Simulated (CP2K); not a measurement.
# HO2 (hydroperoxy): PM6

What is the vertical electron affinity of HO2 (hydroperoxy) at PM6? 

Program for the calculation: CP2K 2026.2.

3 further runs of the same task are left out: 3 that didn't finish.

**Experimental background.**

Laser magnetic resonance on the gaseous radical gives the rotational constants. An early determination, taken from a reference work, has A = 20.358 ± 0.003 cm⁻¹, B = 1.1179 ± 0.0008 cm⁻¹ and C = 1.0567 ± 0.0005 cm⁻¹ [3].

Matrix-isolation spectroscopy gives the vibrational fundamentals. A reference work lists the O–H stretch at 3414 cm⁻¹, the bend at 1389 cm⁻¹ and the O–O stretch at 1101 cm⁻¹ [8]. Infrared spectra of carbon-doped solid argon at 10 K, irradiated with vacuum-ultraviolet light, show a band at 1388.5 cm⁻¹ that is assigned to HOO and labelled ν₁ [7]. Its position is that of the bend, usually numbered ν₂. The O–H stretch needs the most care in a comparison: a harmonic calculation on the free molecule should lie higher by roughly 250 cm⁻¹, mostly through anharmonicity, with a matrix shift of some 20 cm⁻¹ included.

Electron spectroscopy of the gas gives a vertical ionisation energy of 11.5 eV for the outermost valence shell [1]. Another reference work gives a first ionisation energy of 11.35 ± 0.01 eV [2]. The lower figure is what would be expected of an adiabatic threshold, so the two need not conflict.

Thermochemical compilations give the enthalpy of formation of the gas from the elements. One evaluation has 15.2 kJ/mol at 0 K and 12.3 kJ/mol at 298 K [4]. An older 298 K value of 13.8 ± 3.3 kJ/mol [6] agrees with the latter within its uncertainty, whereas another old value, 22.2 ± 8 kJ/mol [5], is too high. Zero-point motion raises the 0 K enthalpy by roughly 15 kJ/mol over a purely electronic reaction energy, because the radical holds more zero-point energy than the H₂ and O₂ from which it is formed.

Sources

[1] a printed reference work, on molecular photoionization in astrophysics and aeronomy
[2] a printed reference work, on ionisation energies of gas-phase atoms and small molecules
[3] a printed reference work, on laser magnetic resonance spectra of gaseous free radicals
[4] a printed reference work, on gas-phase enthalpies of formation of atmospheric species
[5] a printed reference work, on heats of formation of free radicals
[6] a printed reference work, on standard thermodynamic properties of minerals and gases
[7] "Laboratory experiments on the low temperature formation of carbonaceous grains in the ISM" (2017, arXiv:1710.08445)
[8] a printed reference work, on vibrational frequencies of small inorganic molecules

The runs below aren't set against these values.

### 1 The structure to begin with

HO2 has 3 atoms, charge 0, and is taken as a doublet. As SMILES, `[O]O`. The coordinates come from a PBE0-D4/def2-TZVP relaxation.

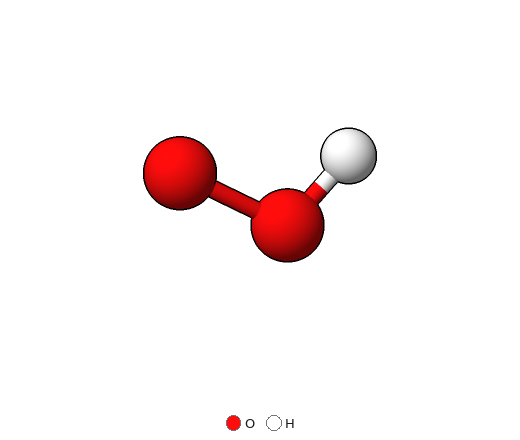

The structure, seen from a chosen angle (oxygen red, hydrogen white).

### 2 A single-point energy at PM6

File molecule.xyz:

```xyz
3

O     -0.355150     0.941950    -0.088650
O     -0.244540    -0.359400    -0.172440
H      0.599690    -0.582550     0.261090
```

File run.inp:

```
&FORCE_EVAL
  METHOD QUICKSTEP
  &DFT
    MULTIPLICITY 2
    SPIN_POLARIZED T
    &QS
      METHOD PM6
      EPS_DEFAULT 1.0E-10
      &SE
        &COULOMB
          CUTOFF [angstrom] 50
          RC_RANGE [angstrom] 0
        &END COULOMB
        &EXCHANGE
          CUTOFF [angstrom] 50
          RC_RANGE [angstrom] 0
        &END EXCHANGE
      &END SE
    &END QS
    &POISSON
      PERIODIC NONE
      POISSON_SOLVER ANALYTIC
    &END POISSON
    &SCF
      SCF_GUESS ATOMIC
      EPS_SCF 1.0E-07
      MAX_SCF 30
      &OT
        MINIMIZER CG
        PRECONDITIONER FULL_SINGLE_INVERSE
      &END OT
      &OUTER_SCF
        EPS_SCF 1.0E-07
        MAX_SCF 10
      &END OUTER_SCF
    &END SCF
    &PRINT
      &MOMENTS
        PERIODIC F
        REFERENCE COM
        MAX_MOMENT 1
      &END MOMENTS
      &MO_CUBES
        NLUMO 3
        NHOMO -1
        WRITE_CUBE F
      &END MO_CUBES
      &HIRSHFELD OFF
      &END HIRSHFELD
    &END PRINT
  &END DFT
  &SUBSYS
    &CELL
      ABC 11 11.5 10.4
      PERIODIC NONE
    &END CELL
    &TOPOLOGY
      COORD_FILE_NAME molecule.xyz
      COORD_FILE_FORMAT XYZ
      &CENTER_COORDINATES
      &END CENTER_COORDINATES
    &END TOPOLOGY
  &END SUBSYS
&END FORCE_EVAL

&GLOBAL
  PROJECT run
  RUN_TYPE ENERGY
  PRINT_LEVEL MEDIUM
&END GLOBAL
```

Launch:

```
$ OMP_NUM_THREADS=1 cp2k.psmp -i run.inp > run.out 2>&1
```

The log of the run (excerpt; [...] marks lines left out):

```text
CP2K| version string:                                       CP2K version 2026.2
[...]
 GLOBAL| Method name                                                        CP2K
[...]
 GLOBAL| Run type                                                         ENERGY
[...]
                             - Atoms:                                          3
[...]
                             - Spherical basis functions:                      9
[...]
 Number of electrons:                                                          7
[...]
     1 OT CG       0.80E-01    0.0     0.22567313       -20.4841619657 -2.05E+01
[...]
    17 OT CG       0.65E+00    0.0     0.00000005       -21.7760062416 -4.41E-13
  *** SCF run converged in    17 steps ***
  Core-core repulsion energy [eV]:                            398.04638003539225
  Core Hamiltonian energy [eV]:                              -984.23405409979421
  Two-electron integral energy [eV]:                          -12.73518127732428
  Electronic energy [eV]:                                    -990.60164473845623
  Total energy [eV]:                                         -592.55526470306415
  Atomic reference energy [eV]:                               592.92619533960340
  Heat of formation [kcal/mol]:                                 8.55386436395113
[...]
 SE_DIPOLE| Moment [Debye]         -1.37928544       1.51767692      -0.58085488
 SE_DIPOLE| Derivative [a.u.]       0.00000000       0.00000000       0.00000000
 *** WARNING in qs_scf_post_se.F:140 :: Printing of MO cube files not ***
 *** implemented for Semi-Empirical method.                           ***
 ENERGY| Total FORCE_EVAL ( QS ) energy [hartree]            -21.776006241604438
[...]
```

Wall time 1.1 s (1 thread of Arm Neoverse V1, shared host).

### 3 The singlet anion at the same level

molecule.xyz is that of step 2.

File mol.inp:

```
&FORCE_EVAL
   METHOD QUICKSTEP
   &DFT
      CHARGE -1
      # Quickstep
      &QS
         METHOD PM6
         EPS_DEFAULT 1.0E-10
         &SE
            &COULOMB
               CUTOFF [angstrom] 50
               RC_RANGE [angstrom] 0
            &END COULOMB
            &EXCHANGE
               CUTOFF [angstrom] 50
               RC_RANGE [angstrom] 0
            &END EXCHANGE
         &END SE
      &END QS
      # isolated system
      &POISSON
         PERIODIC NONE
         POISSON_SOLVER ANALYTIC
      &END POISSON
      # self-consistent field
      &SCF
         SCF_GUESS ATOMIC
         EPS_SCF 1.0E-07
         MAX_SCF 30
         &OT
            MINIMIZER CG
            PRECONDITIONER FULL_SINGLE_INVERSE
         &END OT
         &OUTER_SCF
            EPS_SCF 1.0E-07
            MAX_SCF 10
         &END OUTER_SCF
      &END SCF
      &PRINT
         &MOMENTS
            PERIODIC F
            REFERENCE COM
            MAX_MOMENT 1
         &END MOMENTS
         &MO_CUBES
            NLUMO 3
            NHOMO -1
            WRITE_CUBE F
         &END MO_CUBES
         &HIRSHFELD OFF
         &END HIRSHFELD
      &END PRINT
   &END DFT
   # structure
   &SUBSYS
      &CELL
         ABC 11 11.5 10.4
         PERIODIC NONE
      &END CELL
      &TOPOLOGY
         COORD_FILE_NAME molecule.xyz
         COORD_FILE_FORMAT XYZ
         &CENTER_COORDINATES
         &END CENTER_COORDINATES
      &END TOPOLOGY
   &END SUBSYS
&END FORCE_EVAL
&GLOBAL
   PROJECT_NAME mol
   RUN_TYPE ENERGY
   PRINT_LEVEL MEDIUM
&END GLOBAL
```

Launch:

```
$ OMP_NUM_THREADS=1 cp2k.psmp -i mol.inp -o mol.out
```

The log of the run (excerpt; [...] marks lines left out):

```text
CP2K| version string:                                       CP2K version 2026.2
[...]
 GLOBAL| Method name                                                        CP2K
[...]
 GLOBAL| Run type                                                         ENERGY
[...]
                             - Atoms:                                          3
[...]
                             - Spherical basis functions:                      9
[...]
 Number of electrons:                                                         14
[...]
     1 OT CG       0.80E-01    0.0     0.38135387       -20.7338832562 -2.07E+01
[...]
    29 OT CG       0.12E+00    0.0     0.00000006       -21.8054223228 -4.26E-14
  *** SCF run converged in    29 steps ***
  Core-core repulsion energy [eV]:                            398.04638003539225
  Core Hamiltonian energy [eV]:                             -1049.81834984466491
  Two-electron integral energy [eV]:                          116.83250565843416
  Electronic energy [eV]:                                    -991.40209701544779
  Total energy [eV]:                                         -593.35571698005560
  Atomic reference energy [eV]:                               592.92619533960340
  Heat of formation [kcal/mol]:                                -9.90500511925440
[...]
 SE_DIPOLE| Moment [Debye]         -1.43876584       2.59453851      -0.49412498
 SE_DIPOLE| Derivative [a.u.]       0.00000000       0.00000000       0.00000000
 *** WARNING in qs_scf_post_se.F:140 :: Printing of MO cube files not ***
 *** implemented for Semi-Empirical method.                           ***
 ENERGY| Total FORCE_EVAL ( QS ) energy [hartree]            -21.805422322800858
[...]
```

Wall time 0.54 s (1 thread of Arm Neoverse V1, shared host).

### 4 Outcome

At PM6:

| quantity | value |
| --- | --- |
| doublet HO2: total energy | -21.77601 Eh |
| doublet HO2: dipole moment | 2.13 D |
| doublet HO2: heat of formation | 8.6 kcal/mol |
| singlet anion: total energy | -21.80542 Eh |
| singlet anion: heat of formation | -9.9 kcal/mol |
| vertical electron affinity (to the singlet anion) | 0.800 eV |

In words: At fixed nuclei the extra electron is bound by 0.80 eV (18.5 kcal/mol). A minimal valence basis can't be trusted even for the sign of an electron affinity.
